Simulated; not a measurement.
**BrF: the potential curve near its minimum**

The task, for BrF: the potential curve near its minimum.

Method: the levels named in each step.

**Measured values to compare with.**

All values here are compiled ones for gaseous BrF, better suited to checking a calculation broadly than to fine tests.

The bond length is given as 1.76 Å, mainly from molecular spectroscopy [4], and as 1.7556 Å [5]. The second is an older value, slightly below the usual equilibrium length of 1.76 Å, so its last two digits should carry little weight.

The bond dissociation energy is 59.4 kcal/mol at 298 K [9]. The same figure recurs elsewhere [10][11] and counts once; it is old, and some later compilations give more. A static calculation without spin-orbit coupling should come out roughly 4 kcal/mol higher, mostly because of the splitting in atomic bromine. Zero-point energy, about 1 kcal/mol, is nearly cancelled by the thermal correction to 298 K.

The formation enthalpy is −58.6 kJ/mol at 298.15 K [1], −12.1 ± 0.4 kcal/mol (about −51 kJ/mol) at 0 K [3], and −93.8 kJ/mol in another compilation [2]. The first two agree once the heat content of the elements, chiefly condensed bromine, is allowed for. Combined with the enthalpies of the gaseous atoms, −58.6 kJ/mol also reproduces the dissociation energy above, whereas −93.8 kJ/mol would require a bond stronger by some 35 kJ/mol and is doubtful.

The dipole moment is listed as 1.42 D [6] and 1.29 D [7]. The lower figure is an old microwave value, and later measurements support the higher.

The ⁷⁹Br quadrupole coupling is 1089.0 MHz in magnitude [8], an old value that tests the size of the computed field gradient but not its sign.

Sources

[1] a printed reference work, on standard electrode potentials and thermochemical data tables
[2] a printed reference work, on standard thermodynamic properties of inorganic substances
[3] a printed reference work, on enthalpies of formation of small gas molecules
[4] a printed reference work, on bond energies and bond lengths of simple molecules
[5] a printed reference work, on bond force constants and lengths of diatomic molecules
[6] a printed reference work, on molecular shape, bond polarity and dipole moments
[7] a printed reference work, on preparation and properties of halogen fluorides
[8] a printed reference work, on nuclear quadrupole coupling in diatomic halides
[9] a printed reference work, on bond dissociation energies of gaseous molecules
[10] a printed reference work, on lone pairs, electronegativity and diatomic bond energies
[11] a printed reference work, on thermodynamic properties of gaseous interhalogen compounds

The values used for the comparison:

From Liu, Meijer, Perez-Rios, Phys. Chem. Chem. Phys. 22 (2020) 24191, for the gas of BrF: dipole moment 1.422 D.

The runs below are set against these values where they give the same quantity.

### Step 1. The system as given

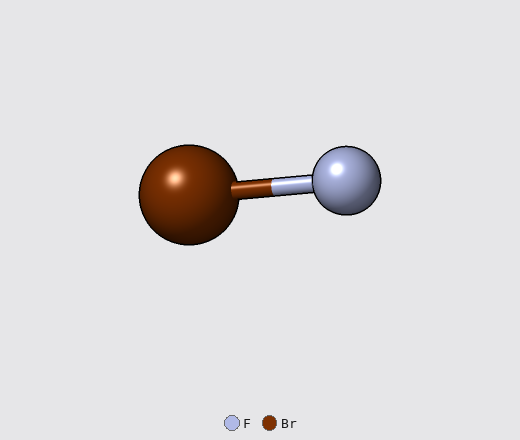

The starting structure, seen from a chosen angle (fluorine light blue, bromine brown).

Structure file:

```xyz
2

F     0.0000    0.0000    0.0000
Br    0.0000    0.0000    1.7994
```

### Step 2. A rough first relaxation, PBE-D4/def2-SVP

This run stands in another session on the same molecule. It ended at:

```xyz
2

F     0.0000    0.0000   -0.0005
Br    0.0000    0.0000    1.7998
```

### Step 3. Relaxation, PBE0-D4/def2-TZVPP

This run stands in another session on the same molecule. It ended at:

```xyz
2

F     0.0000    0.0000    0.0229
Br    0.0000    0.0000    1.7765
```

### Step 4. Bond length 1.5431 Å, PBE0-D4/def2-QZVPP

Contents of input.yaml:

```yaml
crystal:
  periodic: [false, false, false]
  atoms:
    - { symbol: F, position_ang: [0.0, 0.0, 0.0] }
    - { symbol: Br, position_ang: [0.0, 0.0, 1.5431] }
basis:
  gaussian: { orbitals: def2-QZVPP.json }
hamiltonian:
  xc: pbe0
  dispersion: d4
```

Run with:

```sh
$ dft run input.yaml --threads 2 --pin off --max-ram 5120MiB --backend cpu --events-out ev --progress --plain --runs-dir out
```

The program printed, shortened:

```text
Warning: RAYON_NUM_THREADS=2 ignored (pool sized by the plan → 2); use --threads N
[...]
Functional definition: PBE0
[...]
738 factors; their error is unknown
[...]
mean field -72752.68340027 eV, -2673.6118014201 hartree, gradient 5.6e-5 eV, S^2 0.000000; 0 other end points of the search recorded, 0 dependent functions left out
reference -72752.68341851 eV, -2673.6118020902 hartree; 22, 22 occupied and 124, 124 virtual orbitals, 738 factors
Total energy: -72752.69604151 eV, -2673.6122659769 hartree
```

Run time: 1.7 s. Hardware: 2 threads of Arm Neoverse V1, shared host; peak memory 0.22 GiB.

### Step 5. Bond length 1.6132 Å, PBE0-D4/def2-QZVPP

input.yaml: that of step 4 with these lines changed.

```diff
@@ -4,3 +4,3 @@
     - { symbol: F, position_ang: [0.0, 0.0, 0.0] }
-    - { symbol: Br, position_ang: [0.0, 0.0, 1.5431] }
+    - { symbol: Br, position_ang: [0.0, 0.0, 1.6132] }
 basis:
```

Run with:

```sh
$ dft run input.yaml --threads 2 --pin off --max-ram 5120MiB --backend cpu --events-out ev --progress --plain --runs-dir out
```

The program printed, shortened:

```text
Warning: RAYON_NUM_THREADS=2 ignored (pool sized by the plan → 2); use --threads N
[...]
[... 1 set-up line as earlier in the session ...]
[...]
738 factors; their error is unknown
[...]
mean field -72753.22943319 eV, -2673.6318677595 hartree, gradient 7.6e-5 eV, S^2 0.000000; 0 other end points of the search recorded, 0 dependent functions left out
reference -72753.22945126 eV, -2673.6318684236 hartree; 22, 22 occupied and 124, 124 virtual orbitals, 738 factors
Total energy: -72753.24205309 eV, -2673.6323315323 hartree
```

Wall time 1.4 s (2 threads of Arm Neoverse V1, shared host); peak memory 0.22 GiB.

### Step 6. Bond length 1.6746 Å, PBE0-D4/def2-QZVPP

input.yaml: that of step 5 with these lines changed.

```diff
@@ -4,3 +4,3 @@
     - { symbol: F, position_ang: [0.0, 0.0, 0.0] }
-    - { symbol: Br, position_ang: [0.0, 0.0, 1.6132] }
+    - { symbol: Br, position_ang: [0.0, 0.0, 1.6746] }
 basis:
```

Run with:

```sh
$ dft run input.yaml --threads 2 --pin off --max-ram 5120MiB --backend cpu --events-out ev --progress --plain --runs-dir out
```

The program printed, shortened:

```text
Warning: RAYON_NUM_THREADS=2 ignored (pool sized by the plan → 2); use --threads N
[...]
[... 1 set-up line as earlier in the session ...]
[...]
738 factors; their error is unknown
[...]
mean field -72753.47575485 eV, -2673.6409199138 hartree, gradient 7.6e-5 eV, S^2 0.000000; 0 other end points of the search recorded, 0 dependent functions left out
reference -72753.47577291 eV, -2673.6409205775 hartree; 22, 22 occupied and 124, 124 virtual orbitals, 738 factors
Total energy: -72753.48835439 eV, -2673.6413829384 hartree
```

Run time: 1.9 s. Hardware: 2 threads of Arm Neoverse V1, shared host; peak memory 0.22 GiB.

### Step 7. Bond length 1.7184 Å, PBE0-D4/def2-QZVPP

input.yaml: that of step 6 with these lines changed.

```diff
@@ -4,3 +4,3 @@
     - { symbol: F, position_ang: [0.0, 0.0, 0.0] }
-    - { symbol: Br, position_ang: [0.0, 0.0, 1.6746] }
+    - { symbol: Br, position_ang: [0.0, 0.0, 1.7184] }
 basis:
```

Run with:

```sh
$ dft run input.yaml --threads 2 --pin off --max-ram 5120MiB --backend cpu --events-out ev --progress --plain --runs-dir out
```

The program printed, shortened:

```text
Warning: RAYON_NUM_THREADS=2 ignored (pool sized by the plan → 2); use --threads N
[...]
[... 1 set-up line as earlier in the session ...]
[...]
738 factors; their error is unknown
[...]
mean field -72753.55297389 eV, -2673.6437576611 hartree, gradient 4.8e-6 eV, S^2 0.000000; 0 other end points of the search recorded, 0 dependent functions left out
reference -72753.55299200 eV, -2673.6437583267 hartree; 22, 22 occupied and 124, 124 virtual orbitals, 738 factors
Total energy: -72753.56555780 eV, -2673.6442201114 hartree
```

Wall time 1.7 s (2 threads of Arm Neoverse V1, shared host); peak memory 0.22 GiB.

### Step 8. Bond length 1.7535 Å, PBE0-D4/def2-QZVPP

input.yaml: that of step 7 with these lines changed.

```diff
@@ -4,3 +4,3 @@
     - { symbol: F, position_ang: [0.0, 0.0, 0.0] }
-    - { symbol: Br, position_ang: [0.0, 0.0, 1.7184] }
+    - { symbol: Br, position_ang: [0.0, 0.0, 1.7535] }
 basis:
```

Run with:

```sh
$ dft run input.yaml --threads 2 --pin off --max-ram 5120MiB --backend cpu --events-out ev --progress --plain --runs-dir out
```

The program printed, shortened:

```text
Warning: RAYON_NUM_THREADS=2 ignored (pool sized by the plan → 2); use --threads N
[...]
[... 1 set-up line as earlier in the session ...]
[...]
738 factors; their error is unknown
[...]
mean field -72753.56829306 eV, -2673.6443206300 hartree, gradient 8.5e-6 eV, S^2 0.000000; 0 other end points of the search recorded, 0 dependent functions left out
reference -72753.56831123 eV, -2673.6443212978 hartree; 22, 22 occupied and 124, 124 virtual orbitals, 738 factors
Total energy: -72753.58086370 eV, -2673.6447825928 hartree
```

Run time: 1.8 s. Hardware: 2 threads of Arm Neoverse V1, shared host; peak memory 0.22 GiB.

### Step 9. Bond length 1.7974 Å, PBE0-D4/def2-QZVPP

input.yaml: that of step 8 with these lines changed.

```diff
@@ -4,3 +4,3 @@
     - { symbol: F, position_ang: [0.0, 0.0, 0.0] }
-    - { symbol: Br, position_ang: [0.0, 0.0, 1.7535] }
+    - { symbol: Br, position_ang: [0.0, 0.0, 1.7974] }
 basis:
```

Run with:

```sh
$ dft run input.yaml --threads 2 --pin off --max-ram 5120MiB --backend cpu --events-out ev --progress --plain --runs-dir out
```

The program printed, shortened:

```text
Warning: RAYON_NUM_THREADS=2 ignored (pool sized by the plan → 2); use --threads N
[...]
[... 1 set-up line as earlier in the session ...]
[...]
738 factors; their error is unknown
[...]
mean field -72753.54030963 eV, -2673.6432922580 hartree, gradient 3.1e-5 eV, S^2 0.000000; 0 other end points of the search recorded, 0 dependent functions left out
reference -72753.54032787 eV, -2673.6432929284 hartree; 22, 22 occupied and 124, 124 virtual orbitals, 738 factors
Total energy: -72753.55286269 eV, -2673.6437535745 hartree
```

Run time: 2 s. Hardware: 2 threads of Arm Neoverse V1, shared host; peak memory 0.22 GiB.

### Step 10. Bond length 1.85 Å, PBE0-D4/def2-QZVPP

input.yaml: that of step 9 with these lines changed.

```diff
@@ -4,3 +4,3 @@
     - { symbol: F, position_ang: [0.0, 0.0, 0.0] }
-    - { symbol: Br, position_ang: [0.0, 0.0, 1.7974] }
+    - { symbol: Br, position_ang: [0.0, 0.0, 1.85] }
 basis:
```

Run with:

```sh
$ dft run input.yaml --threads 2 --pin off --max-ram 5120MiB --backend cpu --events-out ev --progress --plain --runs-dir out
```

The program printed, shortened:

```text
Warning: RAYON_NUM_THREADS=2 ignored (pool sized by the plan → 2); use --threads N
[...]
[... 1 set-up line as earlier in the session ...]
[...]
738 factors; their error is unknown
[...]
mean field -72753.45211332 eV, -2673.6400511037 hartree, gradient 3.4e-5 eV, S^2 0.000000; 0 other end points of the search recorded, 0 dependent functions left out
reference -72753.45213163 eV, -2673.6400517764 hartree; 22, 22 occupied and 124, 124 virtual orbitals, 738 factors
Total energy: -72753.46464378 eV, -2673.6405115894 hartree
```

It took 1.7 s on 2 threads of Arm Neoverse V1, shared host; peak memory 0.22 GiB.

### Step 11. Bond length 1.9113 Å, PBE0-D4/def2-QZVPP

input.yaml: that of step 10 with these lines changed.

```diff
@@ -4,3 +4,3 @@
     - { symbol: F, position_ang: [0.0, 0.0, 0.0] }
-    - { symbol: Br, position_ang: [0.0, 0.0, 1.85] }
+    - { symbol: Br, position_ang: [0.0, 0.0, 1.9113] }
 basis:
```

Run with:

```sh
$ dft run input.yaml --threads 2 --pin off --max-ram 5120MiB --backend cpu --events-out ev --progress --plain --runs-dir out
```

The program printed, shortened:

```text
Warning: RAYON_NUM_THREADS=2 ignored (pool sized by the plan → 2); use --threads N
[...]
[... 1 set-up line as earlier in the session ...]
[...]
738 factors; their error is unknown
[...]
mean field -72753.29327235 eV, -2673.6342138055 hartree, gradient 4.2e-5 eV, S^2 0.000000; 0 other end points of the search recorded, 0 dependent functions left out
reference -72753.29329065 eV, -2673.6342144781 hartree; 22, 22 occupied and 124, 124 virtual orbitals, 738 factors
Total energy: -72753.30577429 eV, -2673.6346732433 hartree
```

Run time: 2 s. Hardware: 2 threads of Arm Neoverse V1, shared host; peak memory 0.21 GiB.

### Step 12. Bond length 1.999 Å, PBE0-D4/def2-QZVPP

input.yaml: that of step 11 with these lines changed.

```diff
@@ -4,3 +4,3 @@
     - { symbol: F, position_ang: [0.0, 0.0, 0.0] }
-    - { symbol: Br, position_ang: [0.0, 0.0, 1.9113] }
+    - { symbol: Br, position_ang: [0.0, 0.0, 1.999] }
 basis:
```

Run with:

```sh
$ dft run input.yaml --threads 2 --pin off --max-ram 5120MiB --backend cpu --events-out ev --progress --plain --runs-dir out
```

The program printed, shortened:

```text
Warning: RAYON_NUM_THREADS=2 ignored (pool sized by the plan → 2); use --threads N
[...]
[... 1 set-up line as earlier in the session ...]
[...]
738 factors; their error is unknown
[...]
mean field -72752.99594556 eV, -2673.6232872476 hartree, gradient 6.1e-5 eV, S^2 0.000000; 0 other end points of the search recorded, 0 dependent functions left out
reference -72752.99596371 eV, -2673.6232879146 hartree; 22, 22 occupied and 124, 124 virtual orbitals, 738 factors
Total energy: -72753.00840269 eV, -2673.6237450384 hartree
```

Run time: 2 s. Hardware: 2 threads of Arm Neoverse V1, shared host; peak memory 0.21 GiB.

### Step 13. Bond length 1.5431 Å, PBE-D4/def2-QZVPP

Contents of input.yaml:

```yaml
crystal:
  periodic: [false, false, false]
  atoms:
    - { symbol: F, position_ang: [0.0, 0.0, 0.0] }
    - { symbol: Br, position_ang: [0.0, 0.0, 1.5431] }
basis:
  gaussian: { orbitals: def2-QZVPP.json }
hamiltonian:
  xc: pbe
  dispersion: d4
```

Run with:

```sh
$ dft run input.yaml --threads 2 --pin off --max-ram 5120MiB --backend cpu --events-out ev --progress --plain --runs-dir out
```

The program printed, shortened:

```text
Warning: RAYON_NUM_THREADS=2 ignored (pool sized by the plan → 2); use --threads N
[...]
Functional definition: PBE
[...]
660 factors; their error is unknown
[...]
mean field -72750.39072893 eV, -2673.5275473023 hartree, gradient 6.7e-5 eV, S^2 0.000000; 0 other end points of the search recorded, 0 dependent functions left out
reference -72750.39075333 eV, -2673.5275481990 hartree; 22, 22 occupied and 124, 124 virtual orbitals, 660 factors
Total energy: -72750.40619267 eV, -2673.5281155844 hartree
```

Run time: 1.4 s. Hardware: 2 threads of Arm Neoverse V1, shared host; peak memory 0.13 GiB.

### Step 14. Bond length 1.6132 Å, PBE-D4/def2-QZVPP

input.yaml: that of step 13 with these lines changed.

```diff
@@ -4,3 +4,3 @@
     - { symbol: F, position_ang: [0.0, 0.0, 0.0] }
-    - { symbol: Br, position_ang: [0.0, 0.0, 1.5431] }
+    - { symbol: Br, position_ang: [0.0, 0.0, 1.6132] }
 basis:
```

Run with:

```sh
$ dft run input.yaml --threads 2 --pin off --max-ram 5120MiB --backend cpu --events-out ev --progress --plain --runs-dir out
```

The program printed, shortened:

```text
Warning: RAYON_NUM_THREADS=2 ignored (pool sized by the plan → 2); use --threads N
[...]
[... 1 set-up line as earlier in the session ...]
[...]
660 factors; their error is unknown
[...]
mean field -72751.00254979 eV, -2673.5500313040 hartree, gradient 4.5e-5 eV, S^2 0.000000; 0 other end points of the search recorded, 0 dependent functions left out
reference -72751.00257379 eV, -2673.5500321863 hartree; 22, 22 occupied and 124, 124 virtual orbitals, 660 factors
Total energy: -72751.01798278 eV, -2673.5505984560 hartree
```

Run time: 1.3 s. Hardware: 2 threads of Arm Neoverse V1, shared host; peak memory 0.13 GiB.

### Step 15. Bond length 1.6746 Å, PBE-D4/def2-QZVPP

input.yaml: that of step 14 with these lines changed.

```diff
@@ -4,3 +4,3 @@
     - { symbol: F, position_ang: [0.0, 0.0, 0.0] }
-    - { symbol: Br, position_ang: [0.0, 0.0, 1.6132] }
+    - { symbol: Br, position_ang: [0.0, 0.0, 1.6746] }
 basis:
```

Run with:

```sh
$ dft run input.yaml --threads 2 --pin off --max-ram 5120MiB --backend cpu --events-out ev --progress --plain --runs-dir out
```

The program printed, shortened:

```text
Warning: RAYON_NUM_THREADS=2 ignored (pool sized by the plan → 2); use --threads N
[...]
[... 1 set-up line as earlier in the session ...]
[...]
660 factors; their error is unknown
[...]
mean field -72751.30513637 eV, -2673.5611511560 hartree, gradient 4.3e-6 eV, S^2 0.000000; 0 other end points of the search recorded, 0 dependent functions left out
reference -72751.30516019 eV, -2673.5611520313 hartree; 22, 22 occupied and 124, 124 virtual orbitals, 660 factors
Total energy: -72751.32053948 eV, -2673.5617172096 hartree
```

Wall time 1.1 s (2 threads of Arm Neoverse V1, shared host); peak memory 0.13 GiB.

### Step 16. Bond length 1.7184 Å, PBE-D4/def2-QZVPP

input.yaml: that of step 15 with these lines changed.

```diff
@@ -4,3 +4,3 @@
     - { symbol: F, position_ang: [0.0, 0.0, 0.0] }
-    - { symbol: Br, position_ang: [0.0, 0.0, 1.6746] }
+    - { symbol: Br, position_ang: [0.0, 0.0, 1.7184] }
 basis:
```

Run with:

```sh
$ dft run input.yaml --threads 2 --pin off --max-ram 5120MiB --backend cpu --events-out ev --progress --plain --runs-dir out
```

The program printed, shortened:

```text
Warning: RAYON_NUM_THREADS=2 ignored (pool sized by the plan → 2); use --threads N
[...]
[... 1 set-up line as earlier in the session ...]
[...]
660 factors; their error is unknown
[...]
mean field -72751.42156163 eV, -2673.5654297053 hartree, gradient 4.3e-5 eV, S^2 0.000000; 0 other end points of the search recorded, 0 dependent functions left out
reference -72751.42158542 eV, -2673.5654305794 hartree; 22, 22 occupied and 124, 124 virtual orbitals, 660 factors
Total energy: -72751.43694150 eV, -2673.5659949051 hartree
```

Run time: 1.2 s. Hardware: 2 threads of Arm Neoverse V1, shared host; peak memory 0.13 GiB.

### Step 17. Bond length 1.7535 Å, PBE-D4/def2-QZVPP

input.yaml: that of step 16 with these lines changed.

```diff
@@ -4,3 +4,3 @@
     - { symbol: F, position_ang: [0.0, 0.0, 0.0] }
-    - { symbol: Br, position_ang: [0.0, 0.0, 1.7184] }
+    - { symbol: Br, position_ang: [0.0, 0.0, 1.7535] }
 basis:
```

Run with:

```sh
$ dft run input.yaml --threads 2 --pin off --max-ram 5120MiB --backend cpu --events-out ev --progress --plain --runs-dir out
```

The program printed, shortened:

```text
Warning: RAYON_NUM_THREADS=2 ignored (pool sized by the plan → 2); use --threads N
[...]
[... 1 set-up line as earlier in the session ...]
[...]
660 factors; their error is unknown
[...]
mean field -72751.46768349 eV, -2673.5671246523 hartree, gradient 4.1e-5 eV, S^2 0.000000; 0 other end points of the search recorded, 0 dependent functions left out
reference -72751.46770730 eV, -2673.5671255273 hartree; 22, 22 occupied and 124, 124 virtual orbitals, 660 factors
Total energy: -72751.48304346 eV, -2673.5676891209 hartree
```

Wall time 1.1 s (2 threads of Arm Neoverse V1, shared host); peak memory 0.13 GiB.

### Step 18. Bond length 1.7974 Å, PBE-D4/def2-QZVPP

input.yaml: that of step 17 with these lines changed.

```diff
@@ -4,3 +4,3 @@
     - { symbol: F, position_ang: [0.0, 0.0, 0.0] }
-    - { symbol: Br, position_ang: [0.0, 0.0, 1.7535] }
+    - { symbol: Br, position_ang: [0.0, 0.0, 1.7974] }
 basis:
```

Run with:

```sh
$ dft run input.yaml --threads 2 --pin off --max-ram 5120MiB --backend cpu --events-out ev --progress --plain --runs-dir out
```

The program printed, shortened:

```text
Warning: RAYON_NUM_THREADS=2 ignored (pool sized by the plan → 2); use --threads N
[...]
[... 1 set-up line as earlier in the session ...]
[...]
660 factors; their error is unknown
[...]
mean field -72751.47741028 eV, -2673.5674821054 hartree, gradient 6.7e-6 eV, S^2 0.000000; 0 other end points of the search recorded, 0 dependent functions left out
reference -72751.47743417 eV, -2673.5674829831 hartree; 22, 22 occupied and 124, 124 virtual orbitals, 660 factors
Total energy: -72751.49274365 eV, -2673.5680455963 hartree
```

Run time: 1.1 s. Hardware: 2 threads of Arm Neoverse V1, shared host; peak memory 0.13 GiB.

### Step 19. Bond length 1.85 Å, PBE-D4/def2-QZVPP

input.yaml: that of step 18 with these lines changed.

```diff
@@ -4,3 +4,3 @@
     - { symbol: F, position_ang: [0.0, 0.0, 0.0] }
-    - { symbol: Br, position_ang: [0.0, 0.0, 1.7974] }
+    - { symbol: Br, position_ang: [0.0, 0.0, 1.85] }
 basis:
```

Run with:

```sh
$ dft run input.yaml --threads 2 --pin off --max-ram 5120MiB --backend cpu --events-out ev --progress --plain --runs-dir out
```

The program printed, shortened:

```text
Warning: RAYON_NUM_THREADS=2 ignored (pool sized by the plan → 2); use --threads N
[...]
[... 1 set-up line as earlier in the session ...]
[...]
660 factors; their error is unknown
[...]
mean field -72751.43315669 eV, -2673.5658558159 hartree, gradient 8.0e-6 eV, S^2 0.000000; 0 other end points of the search recorded, 0 dependent functions left out
reference -72751.43318068 eV, -2673.5658566974 hartree; 22, 22 occupied and 124, 124 virtual orbitals, 660 factors
Total energy: -72751.44845547 eV, -2673.5664180355 hartree
```

Run time: 1.1 s. Hardware: 2 threads of Arm Neoverse V1, shared host; peak memory 0.13 GiB.

### Step 20. Bond length 1.9113 Å, PBE-D4/def2-QZVPP

input.yaml: that of step 19 with these lines changed.

```diff
@@ -4,3 +4,3 @@
     - { symbol: F, position_ang: [0.0, 0.0, 0.0] }
-    - { symbol: Br, position_ang: [0.0, 0.0, 1.85] }
+    - { symbol: Br, position_ang: [0.0, 0.0, 1.9113] }
 basis:
```

Run with:

```sh
$ dft run input.yaml --threads 2 --pin off --max-ram 5120MiB --backend cpu --events-out ev --progress --plain --runs-dir out
```

The program printed, shortened:

```text
Warning: RAYON_NUM_THREADS=2 ignored (pool sized by the plan → 2); use --threads N
[...]
[... 1 set-up line as earlier in the session ...]
[...]
660 factors; their error is unknown
[...]
mean field -72751.32379297 eV, -2673.5618367731 hartree, gradient 1.5e-5 eV, S^2 0.000000; 0 other end points of the search recorded, 0 dependent functions left out
reference -72751.32381704 eV, -2673.5618376579 hartree; 22, 22 occupied and 124, 124 virtual orbitals, 660 factors
Total energy: -72751.33904747 eV, -2673.5623973657 hartree
```

Run time: 1.3 s. Hardware: 2 threads of Arm Neoverse V1, shared host; peak memory 0.13 GiB.

(Part 1 of 3 ends here.)
